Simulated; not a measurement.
# Zr, Zr36N defect cell: relaxing cell and atoms, single point and relaxing the atoms, part 2 of 4

Aim: for Zr, Zr36N defect cell, 6 runs in a chain (relaxing cell and atoms, single point and relaxing the atoms).

DFT LDA, scalar-relativistic, plane waves, PAW. Earlier steps stand in the parts before.

## 3. Single point

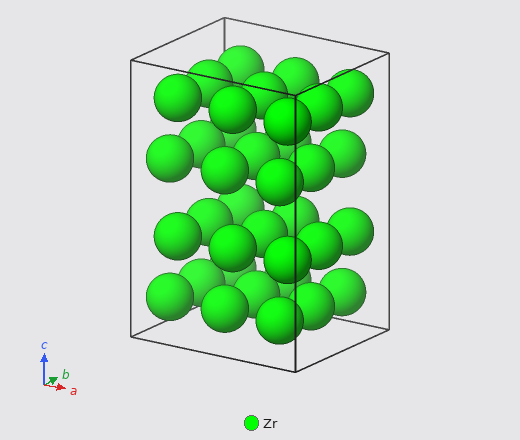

The structure of this step (zirconium green).

It takes the final geometry of step 2: a supercell is built.

input.yaml reads:

```yaml
crystal:
  lattice:
    - [9.4446351413, 0.0, 0.0]
    - [-4.7223175707, 8.1792939619, 0.0]
    - [0.0, 0.0, 10.1577927064]
  atoms:
    - { symbol: Zr, position: [0.111111111, 0.2222222223, 0.125] }
    - { symbol: Zr, position: [0.111111111, 0.2222222223, 0.625] }
    - { symbol: Zr, position: [0.111111111, 0.5555555557, 0.125] }
    - { symbol: Zr, position: [0.111111111, 0.5555555557, 0.625] }
    - { symbol: Zr, position: [0.111111111, 0.888888889, 0.125] }
    - { symbol: Zr, position: [0.111111111, 0.888888889, 0.625] }
    - { symbol: Zr, position: [0.4444444443, 0.2222222223, 0.125] }
    - { symbol: Zr, position: [0.4444444443, 0.2222222223, 0.625] }
    - { symbol: Zr, position: [0.4444444443, 0.5555555557, 0.125] }
    - { symbol: Zr, position: [0.4444444443, 0.5555555557, 0.625] }
    - { symbol: Zr, position: [0.4444444443, 0.888888889, 0.125] }
    - { symbol: Zr, position: [0.4444444443, 0.888888889, 0.625] }
    - { symbol: Zr, position: [0.7777777777, 0.2222222223, 0.125] }
    - { symbol: Zr, position: [0.7777777777, 0.2222222223, 0.625] }
    - { symbol: Zr, position: [0.7777777777, 0.5555555557, 0.125] }
    - { symbol: Zr, position: [0.7777777777, 0.5555555557, 0.625] }
    - { symbol: Zr, position: [0.7777777777, 0.888888889, 0.125] }
    - { symbol: Zr, position: [0.7777777777, 0.888888889, 0.625] }
    - { symbol: Zr, position: [0.2222222223, 0.111111111, 0.375] }
    - { symbol: Zr, position: [0.2222222223, 0.111111111, 0.875] }
    - { symbol: Zr, position: [0.2222222223, 0.4444444443, 0.375] }
    - { symbol: Zr, position: [0.2222222223, 0.4444444443, 0.875] }
    - { symbol: Zr, position: [0.2222222223, 0.7777777777, 0.375] }
    - { symbol: Zr, position: [0.2222222223, 0.7777777777, 0.875] }
    - { symbol: Zr, position: [0.5555555557, 0.111111111, 0.375] }
    - { symbol: Zr, position: [0.5555555557, 0.111111111, 0.875] }
    - { symbol: Zr, position: [0.5555555557, 0.4444444443, 0.375] }
    - { symbol: Zr, position: [0.5555555557, 0.4444444443, 0.875] }
    - { symbol: Zr, position: [0.5555555557, 0.7777777777, 0.375] }
    - { symbol: Zr, position: [0.5555555557, 0.7777777777, 0.875] }
    - { symbol: Zr, position: [0.888888889, 0.111111111, 0.375] }
    - { symbol: Zr, position: [0.888888889, 0.111111111, 0.875] }
    - { symbol: Zr, position: [0.888888889, 0.4444444443, 0.375] }
    - { symbol: Zr, position: [0.888888889, 0.4444444443, 0.875] }
    - { symbol: Zr, position: [0.888888889, 0.7777777777, 0.375] }
    - { symbol: Zr, position: [0.888888889, 0.7777777777, 0.875] }
scf:
  occupations: { method: methfessel_paxton, width: 0.1 }
output:
  forces: true
  stress: true
  eigenvalues: true
hamiltonian:
  xc: lda
kpoints:
  mp_grid: { grid: [4, 4, 4] }
```

Started as:

```
$ dft run input.yaml --threads 8 --pin off --max-ram 24576MiB --backend cpu --events-out ev --progress --plain --runs-dir out
```

The log of the run, shortened:

```text
[...]
SCF converged after 6 iterations
Stability not checked: this state was not tested for a lower state beside it, because cold or Methfessel-Paxton smearing, or corrected tetrahedra, fill the levels in a way that the test cannot read (fill_not_monotonic; see scf.lower_state_search)
Free energy (F): -146788.604248 eV
[...]
E sigma→0 (E₀):  -146788.602589 eV
Entropy (-TS):   -0.006635 eV (-0.184 meV/atom)
[...]
  atom   5  Zr     0.00000000    -0.00000000    -0.00000000
  atom   6  Zr    -0.00000000    -0.00000000    -0.00000000
  atom   7  Zr     0.00000000    -0.00000000    -0.00000000
  atom   8  Zr     0.00000000    -0.00000000    -0.00000000
[...]
--- Stress (GPa, compression-positive) ---
        0.110844      -0.000000       0.000000
        0.000000       0.110844       0.000000
       -0.000000       0.000000      -0.469702
  P = ⅓ Tr σ = -0.0827 GPa (-0.827 kbar)
--- Band table (eV; the first three rows and the last of 12) ---
[...]
```

It took 17 s on 8 threads of Intel Xeon 6975P-C (Granite Rapids), shared host; peak memory 8.4 GiB.

## 4. Relaxing the atoms: Zr36N defect cell

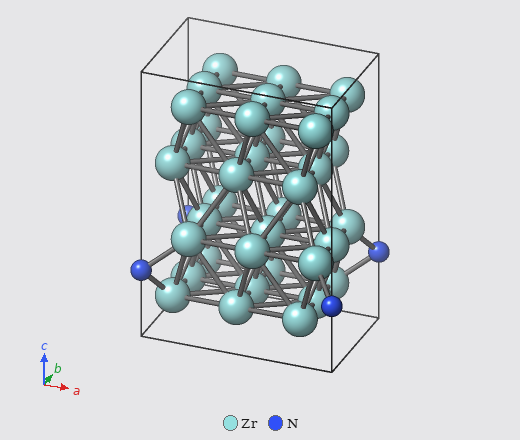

The structure of this step (zirconium light teal, nitrogen blue).

It takes the final geometry of step 3: N added.

input.yaml reads:

```yaml
crystal:
  lattice:
    - [9.4446351413, 0.0, 0.0]
    - [-4.7223175707, 8.1792939619, 0.0]
    - [0.0, 0.0, 10.1577927064]
  atoms:
    - { symbol: Zr, position: [0.1111111111, 0.2222222222, 0.125] }
    - { symbol: Zr, position: [0.1111111111, 0.2222222222, 0.625] }
    - { symbol: Zr, position: [0.1111111111, 0.5555555556, 0.125] }
    - { symbol: Zr, position: [0.1111111111, 0.5555555556, 0.625] }
    - { symbol: Zr, position: [0.1111111111, 0.8888888889, 0.125] }
    - { symbol: Zr, position: [0.1111111111, 0.8888888889, 0.625] }
    - { symbol: Zr, position: [0.4444444444, 0.2222222222, 0.125] }
    - { symbol: Zr, position: [0.4444444444, 0.2222222222, 0.625] }
    - { symbol: Zr, position: [0.4444444444, 0.5555555556, 0.125] }
    - { symbol: Zr, position: [0.4444444444, 0.5555555556, 0.625] }
    - { symbol: Zr, position: [0.4444444444, 0.8888888889, 0.125] }
    - { symbol: Zr, position: [0.4444444444, 0.8888888889, 0.625] }
    - { symbol: Zr, position: [0.7777777778, 0.2222222222, 0.125] }
    - { symbol: Zr, position: [0.7777777778, 0.2222222222, 0.625] }
    - { symbol: Zr, position: [0.7777777778, 0.5555555556, 0.125] }
    - { symbol: Zr, position: [0.7777777778, 0.5555555556, 0.625] }
    - { symbol: Zr, position: [0.7777777778, 0.8888888889, 0.125] }
    - { symbol: Zr, position: [0.7777777778, 0.8888888889, 0.625] }
    - { symbol: Zr, position: [0.2222222222, 0.1111111111, 0.375] }
    - { symbol: Zr, position: [0.2222222222, 0.1111111111, 0.875] }
    - { symbol: Zr, position: [0.2222222222, 0.4444444444, 0.375] }
    - { symbol: Zr, position: [0.2222222222, 0.4444444444, 0.875] }
    - { symbol: Zr, position: [0.2222222222, 0.7777777778, 0.375] }
    - { symbol: Zr, position: [0.2222222222, 0.7777777778, 0.875] }
    - { symbol: Zr, position: [0.5555555556, 0.1111111111, 0.375] }
    - { symbol: Zr, position: [0.5555555556, 0.1111111111, 0.875] }
    - { symbol: Zr, position: [0.5555555556, 0.4444444444, 0.375] }
    - { symbol: Zr, position: [0.5555555556, 0.4444444444, 0.875] }
    - { symbol: Zr, position: [0.5555555556, 0.7777777778, 0.375] }
    - { symbol: Zr, position: [0.5555555556, 0.7777777778, 0.875] }
    - { symbol: Zr, position: [0.8888888889, 0.1111111111, 0.375] }
    - { symbol: Zr, position: [0.8888888889, 0.1111111111, 0.875] }
    - { symbol: Zr, position: [0.8888888889, 0.4444444444, 0.375] }
    - { symbol: Zr, position: [0.8888888889, 0.4444444444, 0.875] }
    - { symbol: Zr, position: [0.8888888889, 0.7777777778, 0.375] }
    - { symbol: Zr, position: [0.8888888889, 0.7777777778, 0.875] }
    - { symbol: "N", position: [0.0, 0.0, 0.25] }
scf:
  occupations: { method: methfessel_paxton, width: 0.1 }
output:
  forces: true
  stress: false
  eigenvalues: true
hamiltonian:
  xc: lda
kpoints:
  mp_grid: { grid: [4, 4, 4] }
relax:
  f_tol: 0.02
  adjacent_minimum: "off"
```

Started as:

```
$ dft run input.yaml --threads 8 --pin off --max-ram 24576MiB --backend cpu --events-out ev --progress --plain --runs-dir out
```

The log of the run:

```text
Warning: RAYON_NUM_THREADS=8 ignored (pool sized by the plan → 8); use --threads N
[... 3 set-up lines as earlier in the session ...]
Pseudopotential: N, paw, valence charge 5, recommended cutoff 420 eV (normal), N.paw
[... 3 set-up lines as earlier in the session ...]
Crystal: 37 atoms, lattice volume = 784.694 Å³
Basis set: ecut = 420 eV, 15309 PW (Γ)
Bands: 263, of which v1, the nominal top of the filled ones, is band 219 counted from 1 (218 counted from 0)
Symmetry: 12 space group operations
Space group: P-3m1 (ITA 164), of the structure as read, at distance tolerance 9.2e-5 Å
k-points: 13 of 64
[... 1 set-up line as earlier in the session ...]
Non-local potential: N, projectors of the file, l = 0: 2, l = 1: 2, l = 2: 1
[... 2 set-up lines as earlier in the session ...]
PAW frozen core: N, regenerated for the run's functional, and the local potential with it (the file was generated under x = pbe(κ = 0.804, μ = 0.2195149727645171), c = pbe(β = 0.06672455060314922))
[... 1 set-up line as earlier in the session ...]
PAW one-centre angular grid: N, 110 points (default); XC on 64 Gauss nodes
[... 3 set-up lines as earlier in the session ...]
SCF iter   1: F=—  HF=-147166.633121 eV  |F-HF|=—  |Δ(HF+E_count)|=         —  Δρ=6.91e-3  dr2=1.24e0  ethr=1.77e-3  ⟨swp⟩=6.3  Hψ=13569  notcnv=0
preconditioner: auto → Kerker (q_TF=auto, 2.475 Å⁻¹)  [metal: Δε(μ)=0.002 eV  Ē_g=2.905 eV  σ=0.100 eV  W_gap=0.02  n_scr=212 (ndim 8)  ℏωp=16.2 eV  f_vac=0.000  D(μ)=40.30/eV (n_scr^D=386)]
SCF iter   2: F=—  HF=-147166.575400 eV  |F-HF|=—  |Δ(HF+E_count)|=   5.77e-2  S|Δr|=    0.00e0  Δρ=3.31e-3  dr2=4.69e-2  ethr=2.84e-4  ⟨swp⟩=1.0  Hψ=3939  notcnv=0  defer=3
SCF iter   3: F=—  HF=-147166.573657 eV  |F-HF|=—  |Δ(HF+E_count)|=   1.74e-3  S|Δr|=    0.00e0  Δρ=1.27e-3  dr2=9.68e-3  ethr=1.07e-5  ⟨swp⟩=2.1  Hψ=4245  notcnv=0  defer=3
SCF iter   4: F=—  HF=-147166.575098 eV  |F-HF|=—  |Δ(HF+E_count)|=   1.44e-3  S|Δr|=    0.00e0  Δρ=2.64e-4  dr2=5.96e-4  ethr=2.22e-6  ⟨swp⟩=2.1  Hψ=4226  notcnv=0  defer=3
SCF iter   5: F=—  HF=-147166.575000 eV  |F-HF|=—  |Δ(HF+E_count)|=   9.71e-5  S|Δr|=    0.00e0  Δρ=9.41e-5  dr2=8.24e-5  ethr=1.36e-7  ⟨swp⟩=2.3  Hψ=5577  notcnv=0  defer=3
SCF iter   6: F=—  HF=-147166.574986 eV  |F-HF|=—  |Δ(HF+E_count)|=   1.44e-5  S|Δr|=    0.00e0  Δρ=2.71e-5  dr2=1.78e-5  ethr=1.89e-8  ⟨swp⟩=2.0  Hψ=4446  notcnv=0  defer=3
SCF iter   7: F=-147166.574984 eV  HF=-147166.574984 eV  |F-HF|=2.68e-7  |Δ(HF+E_count)|=   1.83e-6  S|Δr|=    0.00e0  Δρ=7.68e-6  dr2=5.62e-7  ethr=2.29e-9  ⟨swp⟩=9.2  Hψ=10616  notcnv=0
SCF 1 converged in 7 iterations: F = -147166.574984 eV  dr2 = 5.62e-7
relax step   1: F+E_penalty+E_count = -147166.57498392 eV  Δ(F+E_penalty+E_count) = +0.000e0 eV  max|allowed force component| = 2.779e-1 eV/Å  Δτ_max = 0.0000 Å  (7 SCF iters, dr2 threshold 1.00e-5 eV, accepted)
[... 12 lines left out ...]
relax step   2: F+E_penalty+E_count = -147166.52084663 eV  Δ(F+E_penalty+E_count) = +5.414e-2 eV  max|allowed force component| = 4.306e-1 eV/Å  Δτ_max = 0.0555 Å  (7 SCF iters, dr2 threshold 4.83e-6 eV, rejected (line search))
[... 10 lines left out ...]
relax step   3: F+E_penalty+E_count = -147166.61707745 eV  Δ(F+E_penalty+E_count) = -4.209e-2 eV  max|allowed force component| = 1.002e-2 eV/Å  Δτ_max = 0.0213 Å  (8 SCF iters, accepted)
SCF converged after 8 iterations
Stability not checked: this state was not tested for a lower state beside it, because cold or Methfessel-Paxton smearing, or corrected tetrahedra, fill the levels in a way that the test cannot read (fill_not_monotonic; see scf.lower_state_search)
Free energy (F): -147166.617077 eV
Harris-Foulkes:  -147166.617078 eV  (|F-HF|=6.69e-8)
Internal energy: -147166.614662 eV  (E = F + TS)
E sigma→0 (E₀):  -147166.616474 eV
Entropy (-TS):   -0.002415 eV (-0.065 meV/atom)
Fermi energy:    14.913474 eV
--- Per-component energies (eV) ---
  E_band       = -3007.107331
  E_kinetic    = 12192.471552
  E_local      = -21844.444579  (includes V_loc(G=0)·N_el)
  E_nonlocal   = 3107.625485
  E_hartree    = 6770.652160
  E_xc         = -5853.091499
  E_vxc        = -6959.748944  (∫ρ·V_xc dr)
  E_paw        = -102699.235354  (= ΣΔE_a)
  E_vpaw       = -3044.314907  (= ΣTr[D̂ρ^β])
  E_aug_tail   = 0.000934  (compensation charges beyond the density's cutoff)
  E_ewald      = -38854.007839
  E_core_change = 13.414477  (= ΣΔE_core)
  E_smearing   = -0.002415  (= −TS)
  E_closure    = 0.000000  (closes the sum)
  Σ components = -147166.617077   (vs F -147166.617077, Δ=0.00e0)
--- Forces (eV/Å), atoms counted from 1 ---
  atom   1  Zr     0.00000000    -0.00539846    -0.00752392
  atom   2  Zr     0.00000000    -0.00398521    -0.00013843
  atom   3  Zr     0.00086465     0.00049921    -0.00779365
  atom   4  Zr     0.00256196     0.00147915    -0.01002131
  atom   5  Zr    -0.00467521     0.00269923    -0.00752392
  atom   6  Zr    -0.00345129     0.00199260    -0.00013843
  atom   7  Zr    -0.00775970    -0.00448006    -0.00124598
  atom   8  Zr    -0.00299276    -0.00172787    -0.00892298
  atom   9  Zr    -0.00086465     0.00049921    -0.00779365
  atom  10  Zr    -0.00256196     0.00147915    -0.01002131
  atom  11  Zr     0.00000000    -0.00099842    -0.00779365
  atom  12  Zr     0.00000000    -0.00295829    -0.01002131
  atom  13  Zr     0.00775970    -0.00448006    -0.00124598
  atom  14  Zr     0.00299276    -0.00172787    -0.00892298
  atom  15  Zr    -0.00000000     0.00896013    -0.00124598
  atom  16  Zr    -0.00000000     0.00345575    -0.00892298
  atom  17  Zr     0.00467521     0.00269923    -0.00752392
  atom  18  Zr     0.00345129     0.00199260    -0.00013843
  atom  19  Zr    -0.00467521    -0.00269923     0.00752392
  atom  20  Zr    -0.00345129    -0.00199260     0.00013843
  atom  21  Zr     0.00000000    -0.00896013     0.00124598
  atom  22  Zr     0.00000000    -0.00345575     0.00892298
  atom  23  Zr    -0.00775970     0.00448006     0.00124598
  atom  24  Zr    -0.00299276     0.00172787     0.00892298
  atom  25  Zr    -0.00000000     0.00099842     0.00779365
  atom  26  Zr    -0.00000000     0.00295829     0.01002131
  atom  27  Zr     0.00086465    -0.00049921     0.00779365
  atom  28  Zr     0.00256196    -0.00147915     0.01002131
  atom  29  Zr     0.00775970     0.00448006     0.00124598
  atom  30  Zr     0.00299276     0.00172787     0.00892298
  atom  31  Zr     0.00467521    -0.00269923     0.00752392
  atom  32  Zr     0.00345129    -0.00199260     0.00013843
  atom  33  Zr    -0.00086465    -0.00049921     0.00779365
  atom  34  Zr    -0.00256196    -0.00147915     0.01002131
  atom  35  Zr    -0.00000000     0.00539846     0.00752392
  atom  36  Zr    -0.00000000     0.00398521     0.00013843
  atom  37  N     -0.00000000    -0.00000000     0.00000000
  max |Σ_I F_I| component: 1.01e-17 eV/Å
--- Band table (eV; the first three rows and the last of 13) ---
  k-point 0: bands = ["-33.6424", "-33.5475", "-33.5428", "-33.5154", "-33.5128", "-33.5128", "-33.5128", "-33.5089", "-33.5089", "-33.4588", "-33.4588", "-33.4581", "-33.4579", "-33.4562", "-33.4553", "-33.4546", "-33.4546", "-33.4516", "-33.4516", "-33.4513", "-33.4513", "-33.4441", "-33.4113", "-33.4113", "-33.4100", "-33.4100", "-33.4095", "-33.4095", "-33.4076", "-33.4076", "-33.3987", "-33.3983", "-33.3973", "-33.3973", "-33.3951", "-33.3951", "-12.3837", "-12.2345", "-12.0779", "-12.0779", "-12.0645", "-12.0645", "-12.0644", "-12.0601", "-12.0601", "-12.0599", "-12.0588", "-12.0557", "-12.0557", "-12.0498", "-12.0498", "-12.0472", "-12.0472", "-12.0157", "-11.9888", "-11.9888", "-11.9881", "-11.9878", "-11.9845", "-11.9845", "-11.9721", "-11.9524", "-11.9511", "-11.9385", "-11.9385", "-11.9297", "-11.9297", "-11.8289", "-11.8128", "-11.8010", "-11.8010", "-11.7986", "-11.7986", "-11.7886", "-11.7781", "-11.7669", "-11.7640", "-11.7565", "-11.7517", "-11.7517", "-11.7474", "-11.7474", "-11.7365", "-11.6132", "-11.5969", "-11.5969", "-11.5877", "-11.5794", "-11.5794", "-11.4631", "-11.4631", "-11.4627", "-11.4627", "-11.4599", "-11.4531", "-11.4453", "-11.4245", "-11.4224", "-11.4224", "-11.4185", "-11.4185", "-11.4165", "-11.4165", "-11.4152", "-11.4140", "-11.4100", "-11.4100", "-11.3382", "-11.3382", "-11.3334", "-11.3320", "-11.3320", "-11.3298", "-11.3298", "-11.3283", "-11.3283", "-11.3278", "-11.3260", "-11.3191", "-11.3072", "-11.3072", "-11.3029", "-11.3029", "-11.2829", "-11.2829", "-11.2780", "-11.2770", "-11.2770", "-11.2762", "-11.2542", "-11.2542", "-11.2000", "-11.2000", "-11.1963", "-11.1951", "-11.1951", "-11.1900", "-11.1762", "-11.1762", "-11.1709", "-11.1709", "-11.1081", "-11.0919", "-11.0919", "0.5682", "9.2689", "9.6885", "9.7312", "9.7312", "10.9987", "11.1157", "11.6065", "11.6065", "11.6208", "11.7021", "11.7342", "11.7342", "11.8550", "12.0219", "12.0376", "12.0435", "12.0435", "12.0515", "12.0515", "12.0522", "12.0522", "12.2389", "12.3173", "12.3173", "12.4182", "12.5853", "12.5962", "12.5962", "12.6291", "12.7537", "12.7537", "12.7972", "12.8132", "13.1928", "13.2157", "13.2157", "13.2252", "13.2252", "13.3469", "13.3469", "13.4360", "13.5210", "13.5210", "13.5929", "13.5929", "13.5945", "13.5966", "13.6274", "13.7496", "13.8274", "13.8390", "13.8390", "13.8881", "13.8920", "13.8920", "13.9109", "13.9159", "13.9159", "13.9183", "13.9421", "13.9421", "13.9779", "13.9779", "14.2270", "14.3161", "14.4742", "14.4742", "14.5000", "14.5532", "14.5532", "14.8337", "14.9860", "14.9860", "14.9886", "15.0004", "15.0004", "15.1476", "15.1476", "15.2822", "15.2822", "15.4962", "15.6922", "15.6922", "15.7270", "15.7270", "15.7494", "15.7801", "15.7801", "15.7926", "15.7926", "15.8056", "15.8077", "15.8077", "15.8109", "15.8109", "15.8161", "15.8161", "15.8175", "15.8182", "15.8213", "15.8239", "15.8346", "15.8346", "15.8385", "15.8385", "15.8388", "15.8602", "15.8602", "15.9463", "15.9506", "15.9506", "15.9720", "15.9876", "15.9876", "16.2738", "16.3997", "16.4984", "16.4984"]
[... 3 lines left out ...]
--- Relaxed structure (3 steps of the walk, 2 accepted, 0 SCFs on fresh bases) ---
  F+E_penalty+E_count = -147166.61707745 eV   max|allowed force component| = 1.002e-2 eV/Å
  atoms:
    - { symbol: Zr, position: [0.11026708620795168, 0.2205341724159034, 0.12463026407736053] }
    - { symbol: Zr, position: [0.11188753673410926, 0.2237750734682185, 0.6248037126899919] }
    - { symbol: Zr, position: [0.11153203709192988, 0.555766018545965, 0.12339438953481058] }
    - { symbol: Zr, position: [0.11055924936758421, 0.5552796246837921, 0.6243718124435036] }
    - { symbol: Zr, position: [0.11026708620795167, 0.8897329137920483, 0.12463026407736053] }
    - { symbol: Zr, position: [0.11188753673410923, 0.8881124632658908, 0.6248037126899919] }
    - { symbol: Zr, position: [0.44656214090966073, 0.22328107045483037, 0.1237876092361908] }
    - { symbol: Zr, position: [0.44571175212028447, 0.22285587606014226, 0.6262016392691686] }
    - { symbol: Zr, position: [0.4442339814540351, 0.555766018545965, 0.12339438953481058] }
    - { symbol: Zr, position: [0.44472037531620784, 0.5552796246837922, 0.6243718124435036] }
    - { symbol: Zr, position: [0.44423398145403514, 0.8884679629080702, 0.12339438953481058] }
    - { symbol: Zr, position: [0.4447203753162079, 0.8894407506324158, 0.6243718124435036] }
    - { symbol: Zr, position: [0.7767189295451697, 0.2232810704548304, 0.1237876092361908] }
    - { symbol: Zr, position: [0.7771441239398579, 0.2228558760601423, 0.6262016392691686] }
    - { symbol: Zr, position: [0.7767189295451697, 0.5534378590903394, 0.1237876092361908] }
    - { symbol: Zr, position: [0.777144123939858, 0.5542882478797155, 0.6262016392691686] }
    - { symbol: Zr, position: [0.7794658275840967, 0.8897329137920483, 0.12463026407736053] }
    - { symbol: Zr, position: [0.7762249265317815, 0.8881124632658908, 0.6248037126899919] }
    - { symbol: Zr, position: [0.22053417241590337, 0.1102670862079517, 0.37536973592263956] }
    - { symbol: Zr, position: [0.2237750734682185, 0.11188753673410927, 0.8751962873100082] }
    - { symbol: Zr, position: [0.2232810704548303, 0.4465621409096607, 0.3762123907638093] }
    - { symbol: Zr, position: [0.22285587606014223, 0.4457117521202845, 0.8737983607308317] }
    - { symbol: Zr, position: [0.22328107045483037, 0.7767189295451697, 0.3762123907638093] }
    - { symbol: Zr, position: [0.22285587606014223, 0.7771441239398578, 0.8737983607308317] }
    - { symbol: Zr, position: [0.555766018545965, 0.11153203709192988, 0.3766056104651895] }
    - { symbol: Zr, position: [0.5552796246837923, 0.1105592493675843, 0.8756281875564966] }
    - { symbol: Zr, position: [0.5557660185459651, 0.4442339814540351, 0.3766056104651895] }
    - { symbol: Zr, position: [0.5552796246837922, 0.44472037531620784, 0.8756281875564966] }
    - { symbol: Zr, position: [0.5534378590903394, 0.7767189295451697, 0.3762123907638093] }
    - { symbol: Zr, position: [0.5542882478797156, 0.7771441239398579, 0.8737983607308317] }
    - { symbol: Zr, position: [0.8897329137920482, 0.1102670862079517, 0.37536973592263956] }
    - { symbol: Zr, position: [0.8881124632658908, 0.11188753673410926, 0.8751962873100082] }
    - { symbol: Zr, position: [0.8884679629080703, 0.4442339814540351, 0.3766056104651895] }
    - { symbol: Zr, position: [0.8894407506324159, 0.4447203753162079, 0.8756281875564966] }
    - { symbol: Zr, position: [0.8897329137920482, 0.7794658275840967, 0.37536973592263956] }
    - { symbol: Zr, position: [0.8881124632658908, 0.7762249265317815, 0.8751962873100082] }
    - { symbol: N, position: [-3.95897635818326e-21, 2.866043113764497e-20, 0.25000000000000006] }
```

Wall time 58 s (8 threads of Intel Xeon 6975P-C (Granite Rapids), shared host); peak memory 8.6 GiB.

Step by step:

| step | E - E(step 1) (eV/cell) | largest force component (eV/Å) |
| --- | --- | --- |
| 1 | 0.0000 | 0.2779 |
| 2 | 0.0541 | 0.4306 |
| 3 | -0.0421 | 0.0100 |

Step 1 is the start. Step 2 was tried and not accepted.

(Part 2 of 4 ends here.)
